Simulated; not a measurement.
# AlCo: energy landscapes, part 3 of 3

This session takes AlCo and sets out to disturb the structure and relax it again.

DFT PBEsol, scalar-relativistic, plane waves, PAW. The steps go on from the part before.

## (8) Relaxation of the disturbed structure

input.yaml

```yaml
crystal:
  lattice:
    - [2.8225855368, 0.0, 0.0]
    - [0.0, 2.8225855368, 0.0]
    - [0.0, 0.0, 2.8225855368]
  atoms:
    - { symbol: Al, position: [0.0136560412, -0.0164336449, -0.0157951329] }
    - { symbol: Co, position: [0.4863439588, 0.5164336449, 0.5157951329] }
basis:
  ecutwfc: 420
kpoints:
  mp_grid: { grid: [12, 12, 12] }
hamiltonian:
  xc: pbesol
scf:
  occupations: { method: gaussian, width: 0.15 }
output:
  forces: true
  stress: true
  eigenvalues: true
relax:
  adjacent_minimum: "off"
  f_tol: 0.01
  max_steps: 80
  cell: { stress_tol: 0.1 }
```

On the command line:

```bash
$ dft run input.yaml --threads 1 --pin off --max-ram 2560MiB --backend cpu --events-out ev --progress --plain --runs-dir out
```

The program printed:

```text
Warning: RAYON_NUM_THREADS=1 ignored (pool sized by the plan → 1); use --threads N
Engine: dft, x86_64-unknown-linux-gnu
Pseudopotentials: kind: paw
Pseudopotential: Al, paw, valence charge 3, recommended cutoff 420 eV (normal), Al.paw
Pseudopotential: Co, paw, valence charge 17, recommended cutoff 420 eV (normal), Co.paw
Functional definition: PBEsol
  exchange = pbesol_x
  correlation = pbesol_c
Crystal: 2 atoms, lattice volume = 22.488 Å³
Basis set: ecut = 420 eV, 461 PW (Γ), exchange–correlation on 40×40×40 points (8 copies of the dense FFT grid, shifted against one another)
Bands: 14, of which v1, the nominal top of the filled ones, is band 10 counted from 1 (9 counted from 0)
Symmetry: 1 space group operations
Space group: P1 (ITA 1), of the structure as read, at distance tolerance 2.8e-5 Å
k-points: 868 of 1728 (time reversal used)
Non-local potential: Al, projectors of the file, l = 0: 2, l = 1: 2, l = 2: 1
Non-local potential: Co, projectors of the file, l = 0: 3, l = 1: 2, l = 2: 3, l = 3: 1
PAW form: soft (Blöchl's): semilocal exchange-correlation on the pseudo side does not see the compensation charge
PAW frozen core: Al, regenerated for the run's functional, and the local potential with it (the file was generated under x = pbe(κ = 0.804, μ = 0.2195149727645171), c = pbe(β = 0.06672455060314922))
PAW frozen core: Co, regenerated for the run's functional, and the local potential with it (the file was generated under x = pbe(κ = 0.804, μ = 0.2195149727645171), c = pbe(β = 0.06672455060314922))
PAW one-centre angular grid: Al, 110 points (default); XC on 64 Gauss nodes
PAW one-centre angular grid: Co, 590 points (default); XC on 64 Gauss nodes
Initial density: superposition of atomic densities (neutral atoms: chi_scale 0, normalization atom), corrected by the library's trained network
Initial wavefunctions: pseudopotential atomic-orbital guess
Functional: x = pbesol(κ = 0.804, μ = 0.12345679012345678), c = pbesol(β = 0.046)
SCF iter   1: F=—  HF=-5618.699035 eV  |F-HF|=—  |Δ(HF+E_count)|=         —  Δρ=2.70e-2  dr2=1.00e-1  ethr=1.77e-3  ⟨swp⟩=4.1  Hψ=55624  notcnv=0
preconditioner: auto → none  [metal: Δε(μ)=0.036 eV  Ē_g=8.448 eV  σ=0.150 eV  W_gap=0.13  n_scr=6 (ndim 8)  ℏωp=27.1 eV  f_vac=0.000  D(μ)=0.80/eV (n_scr^D=6)  sad-step TF]
SCF iter   2: F=—  HF=-5618.689669 eV  |F-HF|=—  |Δ(HF+E_count)|=   9.37e-3  Δρ=1.19e-2  dr2=2.20e-2  ethr=5.01e-4  ⟨swp⟩=1.7  Hψ=19942  notcnv=0  defer=10
SCF iter   3: F=—  HF=-5618.687294 eV  |F-HF|=—  |Δ(HF+E_count)|=   2.37e-3  Δρ=1.60e-3  dr2=4.20e-4  ethr=1.10e-4  ⟨swp⟩=1.0  Hψ=12163  notcnv=0  defer=10
SCF iter   4: F=—  HF=-5618.687271 eV  |F-HF|=—  |Δ(HF+E_count)|=   2.31e-5  Δρ=2.45e-4  dr2=3.99e-6  ethr=2.10e-6  ⟨swp⟩=2.1  Hψ=13907  notcnv=0  defer=10
SCF iter   5: F=—  HF=-5618.687274 eV  |F-HF|=—  |Δ(HF+E_count)|=   3.03e-6  Δρ=2.44e-5  dr2=7.78e-8  ethr=2.00e-8  ⟨swp⟩=2.2  Hψ=17231  notcnv=0  defer=10
SCF iter   6: F=-5618.687274 eV  HF=-5618.687274 eV  |F-HF|=6.97e-9  |Δ(HF+E_count)|=   8.89e-9  Δρ=7.86e-6  dr2=8.19e-9  ethr=3.89e-10  ⟨swp⟩=2.5  Hψ=42848  notcnv=0
SCF 1 converged in 6 iterations: F = -5618.687274 eV  dr2 = 8.19e-9
relax step   1: F+E_penalty+E_count = -5618.68727400 eV  Δ(F+E_penalty+E_count) = +0.000e0 eV  max|allowed force component| = 7.611e-1 eV/Å  Δτ_max = 0.0000 Å  P = +1.903 GPa  Ω = 22.488 Å³  (6 SCF iters, dr2 threshold 1.00e-7 eV, accepted)
Crystal: 2 atoms, lattice volume = 22.442 Å³
Initial density: handed on by an earlier stage of this run
Initial wavefunctions: those handed on with the density
iter 1 solved again at ethr=2.90e-5 eV; its pass at ethr=3.10e-3 eV (dr2=5.79e-3 eV) is discarded
SCF iter   1: F=—  HF=-5618.738708 eV  |F-HF|=—  |Δ(HF+E_count)|=         —  Δρ=6.05e-3  dr2=5.77e-3  ethr=2.90e-5  ⟨swp⟩=1.7  Hψ=65265  notcnv=0
preconditioner: auto → none  [metal: Δε(μ)=0.015 eV  Ē_g=8.486 eV  σ=0.150 eV  W_gap=0.06  n_scr=6 (ndim 8)  ℏωp=27.2 eV  f_vac=0.000  D(μ)=0.81/eV (n_scr^D=6)]
SCF iter   2: F=—  HF=-5618.736881 eV  |F-HF|=—  |Δ(HF+E_count)|=   1.83e-3  Δρ=2.36e-3  dr2=2.52e-4  ethr=2.88e-5  ⟨swp⟩=2.5  Hψ=16601  notcnv=0
SCF iter   3: F=—  HF=-5618.736878 eV  |F-HF|=—  |Δ(HF+E_count)|=   2.61e-6  Δρ=7.83e-4  dr2=1.68e-5  ethr=1.26e-6  ⟨swp⟩=2.0  Hψ=16516  notcnv=0
SCF iter   4: F=—  HF=-5618.736885 eV  |F-HF|=—  |Δ(HF+E_count)|=   6.58e-6  Δρ=5.11e-5  dr2=8.25e-8  ethr=8.39e-8  ⟨swp⟩=2.0  Hψ=19307  notcnv=0
iter 5 did not close the SCF: its close was put off for the readings that it lacked (scf_convergence_deferred on its scf_iter line)
SCF iter   5: F=-5618.736885 eV  HF=-5618.736885 eV  |F-HF|=1.73e-9  |Δ(HF+E_count)|=   6.85e-8  Δρ=5.77e-6  dr2=2.77e-9  ethr=4.12e-10  ⟨swp⟩=2.3  Hψ=20448  notcnv=0
SCF iter   6: F=-5618.736885 eV  HF=-5618.736885 eV  |F-HF|=2.86e-10  |Δ(HF+E_count)|=  1.78e-10  Δρ=1.67e-6  dr2=2.53e-10  ethr=1.39e-11  ⟨swp⟩=1.5  Hψ=36646  notcnv=0
SCF 2 converged in 6 iterations: F = -5618.736885 eV  dr2 = 2.53e-10
relax step   2: F+E_penalty+E_count = -5618.73688473 eV  Δ(F+E_penalty+E_count) = -4.961e-2 eV  max|allowed force component| = 5.077e-1 eV/Å  Δτ_max = 0.0250 Å  P = +1.283 GPa  Ω = 22.442 Å³  energy of the carried Pulay correction = +3.450e-5 eV  (6 SCF iters, dr2 threshold 2.00e-7 eV, accepted)
Crystal: 2 atoms, lattice volume = 22.540 Å³
iter 1 solved again at ethr=1.16e-4 eV; its pass at ethr=3.10e-3 eV (dr2=2.32e-2 eV) is discarded
SCF iter   1: F=—  HF=-5618.785112 eV  |F-HF|=—  |Δ(HF+E_count)|=         —  Δρ=1.17e-2  dr2=2.25e-2  ethr=1.16e-4  ⟨swp⟩=1.0  Hψ=70451  notcnv=0
preconditioner: auto → none  [metal: Δε(μ)=0.020 eV  Ē_g=8.451 eV  σ=0.150 eV  W_gap=0.07  n_scr=6 (ndim 8)  ℏωp=27.1 eV  f_vac=0.000  D(μ)=0.82/eV (n_scr^D=6)]
SCF iter   2: F=—  HF=-5618.777638 eV  |F-HF|=—  |Δ(HF+E_count)|=   7.47e-3  Δρ=4.59e-3  dr2=9.79e-4  ethr=1.12e-4  ⟨swp⟩=2.4  Hψ=16281  notcnv=0
SCF iter   3: F=—  HF=-5618.777625 eV  |F-HF|=—  |Δ(HF+E_count)|=   1.36e-5  Δρ=1.53e-3  dr2=6.36e-5  ethr=4.90e-6  ⟨swp⟩=2.1  Hψ=16406  notcnv=0
SCF iter   4: F=—  HF=-5618.777649 eV  |F-HF|=—  |Δ(HF+E_count)|=   2.40e-5  Δρ=1.00e-4  dr2=3.19e-7  ethr=3.18e-7  ⟨swp⟩=2.0  Hψ=19754  notcnv=0
iter 5 did not close the SCF: its close was put off for the readings that it lacked (scf_convergence_deferred on its scf_iter line)
SCF iter   5: F=-5618.777649 eV  HF=-5618.777649 eV  |F-HF|=1.01e-8  |Δ(HF+E_count)|=   2.67e-7  Δρ=1.18e-5  dr2=1.34e-8  ethr=1.59e-9  ⟨swp⟩=2.3  Hψ=20693  notcnv=0
SCF iter   6: F=-5618.777649 eV  HF=-5618.777649 eV  |F-HF|=1.41e-9  |Δ(HF+E_count)|=  8.54e-10  Δρ=3.72e-6  dr2=1.30e-9  ethr=6.71e-11  ⟨swp⟩=1.8  Hψ=37179  notcnv=0
SCF 3 converged in 6 iterations: F = -5618.777649 eV  dr2 = 1.30e-9
relax step   3: F+E_penalty+E_count = -5618.77764887 eV  Δ(F+E_penalty+E_count) = -4.076e-2 eV  max|allowed force component| = 7.579e-3 eV/Å  Δτ_max = 0.0492 Å  P = -0.395 GPa  Ω = 22.540 Å³  energy of the carried Pulay correction = -4.008e-5 eV  (6 SCF iters, dr2 threshold 2.00e-7 eV, accepted)
Crystal: 2 atoms, lattice volume = 22.495 Å³
iter 1 solved again at ethr=1.45e-7 eV; its pass at ethr=3.10e-3 eV (dr2=2.89e-5 eV) is discarded
SCF iter   1: F=—  HF=-5618.777757 eV  |F-HF|=—  |Δ(HF+E_count)|=         —  Δρ=4.89e-4  dr2=3.59e-5  ethr=1.45e-7  ⟨swp⟩=2.0  Hψ=69200  notcnv=0
preconditioner: auto → none  [metal: Δε(μ)=0.020 eV  Ē_g=8.464 eV  σ=0.150 eV  W_gap=0.08  n_scr=6 (ndim 8)  ℏωp=27.1 eV  f_vac=0.000  D(μ)=0.82/eV (n_scr^D=6)]
SCF iter   2: F=—  HF=-5618.777754 eV  |F-HF|=—  |Δ(HF+E_count)|=   2.49e-6  Δρ=1.09e-4  dr2=1.40e-6  ethr=1.45e-7  ⟨swp⟩=2.0  Hψ=16632  notcnv=0
iter 3 did not close the SCF: its close was put off for the readings that it lacked (scf_convergence_deferred on its scf_iter line)
SCF iter   3: F=-5618.777754 eV  HF=-5618.777754 eV  |F-HF|=2.12e-8  |Δ(HF+E_count)|=   3.15e-7  Δρ=2.78e-5  dr2=4.13e-8  ethr=6.98e-9  ⟨swp⟩=2.0  Hψ=16485  notcnv=0
iter 4 did not close the SCF: its close was put off for the readings that it lacked (scf_convergence_deferred on its scf_iter line)
SCF iter   4: F=-5618.777754 eV  HF=-5618.777754 eV  |F-HF|=1.11e-9  |Δ(HF+E_count)|=   3.95e-9  Δρ=6.55e-6  dr2=4.19e-9  ethr=2.07e-10  ⟨swp⟩=2.0  Hψ=16735  notcnv=0
iter 5 did not close the SCF: its close was put off for the readings that it lacked (scf_convergence_deferred on its scf_iter line)
SCF iter   5: F=-5618.777754 eV  HF=-5618.777754 eV  |F-HF|=2.52e-10  |Δ(HF+E_count)|=  4.34e-10  Δρ=1.06e-6  dr2=2.71e-10  ethr=2.10e-11  ⟨swp⟩=2.1  Hψ=20763  notcnv=0
SCF iter   6: F=-5618.777754 eV  HF=-5618.777754 eV  |F-HF|=1.82e-12  |Δ(HF+E_count)|=  1.06e-10  Δρ=8.54e-8  dr2=1.92e-13  ethr=1.36e-12  ⟨swp⟩=1.0  Hψ=32630  notcnv=0
SCF 4 converged in 6 iterations: F = -5618.777754 eV  dr2 = 1.92e-13
relax step   4: F+E_penalty+E_count = -5618.77775379 eV  Δ(F+E_penalty+E_count) = -1.049e-4 eV  max|allowed force component| = 2.402e-4 eV/Å  Δτ_max = 0.0008 Å  P = -0.003 GPa  Ω = 22.495 Å³  energy of the carried Pulay correction = -5.404e-6 eV  (6 SCF iters, dr2 threshold 2.00e-7 eV, accepted)
Initial wavefunctions: pseudopotential atomic-orbital guess (no wavefunctions were taken with the density)
iter 1 solved again at ethr=1.79e-8 eV; its pass at ethr=3.10e-3 eV (dr2=3.59e-6 eV) is discarded
SCF iter   1: F=—  HF=-5618.777769 eV  |F-HF|=—  |Δ(HF+E_count)|=         —  Δρ=6.17e-4  dr2=1.76e-6  ethr=1.79e-8  ⟨swp⟩=3.3  Hψ=92732  notcnv=0
preconditioner: auto → none  [metal: Δε(μ)=0.020 eV  Ē_g=8.465 eV  σ=0.150 eV  W_gap=0.08  n_scr=6 (ndim 8)  ℏωp=27.1 eV  f_vac=0.000  D(μ)=0.82/eV (n_scr^D=6)]
SCF iter   2: F=—  HF=-5618.777764 eV  |F-HF|=—  |Δ(HF+E_count)|=   5.31e-6  Δρ=3.09e-4  dr2=4.40e-7  ethr=8.79e-9  ⟨swp⟩=1.0  Hψ=12152  notcnv=0
SCF iter   3: F=—  HF=-5618.777761 eV  |F-HF|=—  |Δ(HF+E_count)|=   2.79e-6  Δρ=2.64e-6  dr2=1.59e-9  ethr=2.20e-9  ⟨swp⟩=1.0  Hψ=12152  notcnv=0
SCF iter   4: F=—  HF=-5618.777761 eV  |F-HF|=—  |Δ(HF+E_count)|=  3.74e-10  Δρ=1.58e-6  dr2=5.23e-10  ethr=7.97e-12  ⟨swp⟩=1.6  Hψ=14044  notcnv=0
iter 5 did not close the SCF: its close was put off for the readings that it lacked (scf_convergence_deferred on its scf_iter line)
SCF iter   5: F=-5618.777761 eV  HF=-5618.777761 eV  |F-HF|=4.00e-11  |Δ(HF+E_count)|=  5.91e-11  Δρ=5.41e-7  dr2=3.91e-11  ethr=2.61e-12  ⟨swp⟩=2.0  Hψ=15496  notcnv=0
SCF iter   6: F=-5618.777761 eV  HF=-5618.777761 eV  |F-HF|=0.00e0  |Δ(HF+E_count)|=  5.46e-12  Δρ=7.00e-8  dr2=5.77e-13  ethr=1.00e-12  ⟨swp⟩=2.6  Hψ=37960  notcnv=0
SCF 5 converged in 6 iterations: F = -5618.777761 eV  dr2 = 5.77e-13
relax step   5: F+E_penalty+E_count = -5618.77776127 eV  Δ(F+E_penalty+E_count) = -7.475e-6 eV  max|allowed force component| = 2.409e-4 eV/Å  Δτ_max = 0.0000 Å  P = -0.005 GPa  Ω = 22.495 Å³  stress off target by 1.72e-2 GPa  SCF on the basis re-selected at this cell (its energy is not comparable with the rows above)  (6 SCF iters)
basis re-selected at this cell: Δ(F+E_penalty+E_count) = -7.475e-6 eV, ΔP = -0.001 GPa vs the last step (what re-selecting the basis moved, of the pressure what is left beyond the Pulay correction that the steps carried, after the strain that the cell walked since its last selection, with what the two solves' SCF thresholds leave and, on support functions, any second-order correction that the steps lacked; it is no measure of the basis error at this ecutwfc). This SCF's stress stands 1.72e-2 GPa from its target on what of the cell is left free (relax.cell.stress_tol is 1.00e-1 GPa) and its largest allowed force component is 2.41e-4 eV/Å (relax.f_tol is 1.00e-2 eV/Å): within both
SCF converged after 6 iterations
Free energy (F): -5618.777761 eV
Harris-Foulkes:  -5618.777761 eV  (|F-HF|=0.00e0)
Internal energy: -5618.768591 eV  (E = F + TS)
E sigma→0 (E₀):  -5618.773176 eV
Entropy (-TS):   -0.009170 eV (-4.585 meV/atom)
Fermi energy:    14.845457 eV
--- Per-component energies (eV) ---
  E_band       = -276.398355
  E_kinetic    = 484.946010
  E_local      = -3637.809196  (includes V_loc(G=0)·N_el)
  E_nonlocal   = 468.477526
  E_hartree    = 1570.579248
  E_xc         = -199.695183
  E_vxc        = -236.985397  (∫ρ·V_xc dr)
  E_paw        = -1940.344196  (= ΣΔE_a)
  E_vpaw       = -496.185792  (= ΣTr[D̂ρ^β])
  E_aug_tail   = 0.000053  (compensation charges beyond the density's cutoff)
  E_ewald      = -2365.130411
  E_core_change = 0.207558  (= ΣΔE_core)
  E_smearing   = -0.009170  (= −TS)
  E_closure    = 0.000000  (closes the sum)
  Σ components = -5618.777761   (vs F -5618.777761, Δ=0.00e0)
--- Forces (eV/Å), atoms counted from 1 ---
  atom   1  Al    -0.00023341     0.00024090     0.00023923
  atom   2  Co     0.00023343    -0.00024090    -0.00023924
  max |Σ_I F_I| component: 1.87e-8 eV/Å
--- Stress (GPa, compression-positive) ---
       -0.001409       0.005973       0.005820
        0.005973      -0.006877      -0.006581
        0.005820      -0.006581      -0.005577
  P = ⅓ Tr σ = -0.0046 GPa (-0.046 kbar)
--- Band table (eV; the first three rows and the last of 868) ---
  k-point 0: bands = ["-79.6195", "-43.0505", "-43.0505", "-43.0504", "3.5635", "11.7246", "11.7247", "14.0056", "14.0057", "14.0059", "20.9267", "20.9270", "20.9279", "23.6925"]
  k-point 1: bands = ["-79.6192", "-43.0538", "-43.0502", "-43.0502", "3.6980", "11.7121", "11.7627", "13.9314", "13.9316", "14.0137", "19.7456", "21.1141", "21.1153", "23.6701"]
  k-point 2: bands = ["-79.6185", "-43.0627", "-43.0495", "-43.0495", "4.0983", "11.6218", "11.8689", "13.7403", "13.7405", "14.0354", "17.9400", "21.6457", "21.6469", "23.6040"]
  k-point 867: bands = ["-79.6089", "-43.0896", "-43.0896", "-43.0896", "10.7770", "10.7772", "10.7772", "14.6370", "14.6371", "17.1790", "17.1799", "17.1799", "19.2449", "20.3863"]
--- Relaxed structure (4 steps of the walk, 4 accepted, 1 SCFs on fresh bases) ---
  F+E_penalty+E_count = -5618.77776127 eV   max|allowed force component| = 2.409e-4 eV/Å   (the final SCF, on the basis selected at the relaxed cell)
  cell:  # Å, volume = 22.4946 Å³
    - [2.822828498946176, -5.4827137467420824e-5, -5.343305901488551e-5]
    - [-5.4827137467420824e-5, 2.8229188489286874, 6.071631413114595e-5]
    - [-5.343305901488551e-5, 6.071631413114595e-5, 2.822897140684176]
  atoms:
    - { symbol: Al, position: [5.267570054654822e-6, -5.436605256203032e-6, -5.399134366234361e-6] }
    - { symbol: Co, position: [0.4999947324299453, 0.5000054366052562, 0.5000053991343663] }
```

Run time: 3.1 min. Hardware: 1 thread of Intel Xeon Platinum 8259CL at 2.50GHz (Skylake/Cascade Lake), shared host; peak memory 0.7 GiB.

The steps of the relaxation:

| step | E - E(step 1) (eV/cell) | largest force component (eV/Å) | pressure (GPa) | volume (Å³) |
| --- | --- | --- | --- | --- |
| 1 | 0.0000 | 0.7611 | 1.90 | 22.49 |
| 2 | -0.0496 | 0.5077 | 1.28 | 22.44 |
| 3 | -0.0904 | 0.0076 | -0.39 | 22.54 |
| 4 | -0.0905 | 0.0002 | 0.00 | 22.49 |
| 5 | -0.0905 | 0.0002 | 0.00 | 22.49 |

Step 1 is the start. Step 5 repeats the geometry before it on a plane-wave basis chosen anew for that cell, so its energy need not be comparable with the rows above.

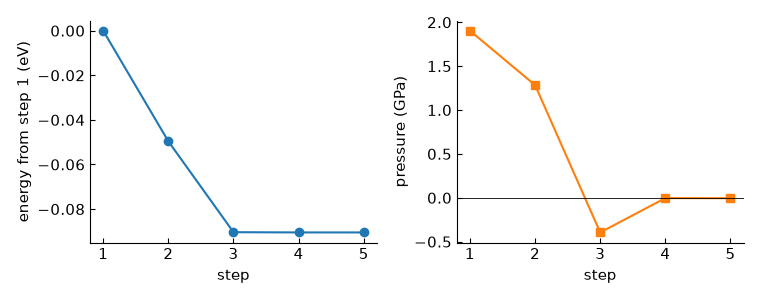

Energy and pressure along the relaxation.

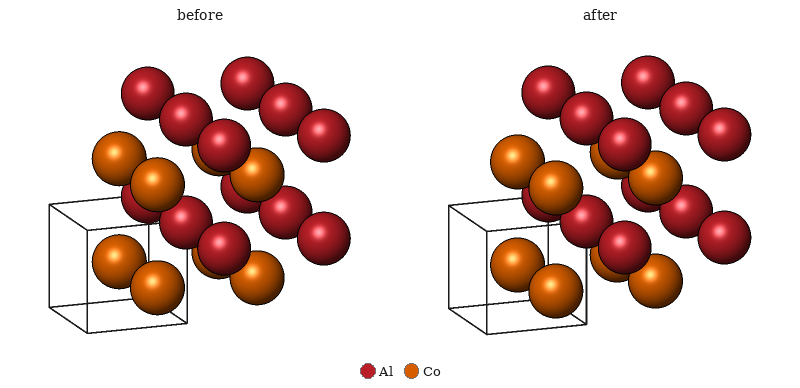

Before and after, at one scale. The change is too small to see at this scale.

Lengths and angles in the start's conventional setting:

|  | before | after | change |
| --- | --- | --- | --- |
| a (Å) | 3.992 | 3.992 | 0.0 % |
| b (Å) | 3.992 | 3.992 | 0.0 % |
| c (Å) | 2.823 | 2.823 | 0.0 % |
| volume (Å³/atom) | 11.24 | 11.25 | 0.0 % |
| shortest distance (Å) | 2.295 | 2.445 | +6.5 % |
| space group (0.01 Å) | Cm | Pm-3m | changed |

## (9) Outcome

The summary covers parts 1 to 3. Changes of volume or cell count from the first structure of part 1.

```
                                                                           quantity                                      value
                  cost of the disturbance (test of stability by relaxation, step 3)                              98.2 meV/atom
end of the relaxation, from the reference (test of stability by relaxation, step 3)                              -0.0 meV/atom
                        final space group (test of stability by relaxation, step 3)  Pm-3m (tolerance 0.05 Å; reference Pm-3m)
                            volume change (test of stability by relaxation, step 3)                                    +0.01 %
                    cost of the disturbance (symmetry broken, then relaxed, step 6)                              45.2 meV/atom
  end of the relaxation, from the reference (symmetry broken, then relaxed, step 6)                              -0.0 meV/atom
                          final space group (symmetry broken, then relaxed, step 6)  Pm-3m (tolerance 0.05 Å; reference Pm-3m)
                              volume change (symmetry broken, then relaxed, step 6)                                    +0.03 %
```

What this shows: Test of stability by relaxation, step 3: it comes back to the reference (within 1.5 meV/atom), so the structure resists this disturbance. Symmetry broken, then relaxed, step 6: it comes back to the reference (within 1.5 meV/atom), so the structure resists this disturbance. Spin polarisation is off in the runs that give these values; a magnetic solution could lie lower. A measured lattice constant a of AlCo is 2.86 Å (a printed reference work, monograph); the calculated 2.823 Å misses it by -1.3 %. That is the cell relaxed with PBEsol. The calculation is for a static lattice.
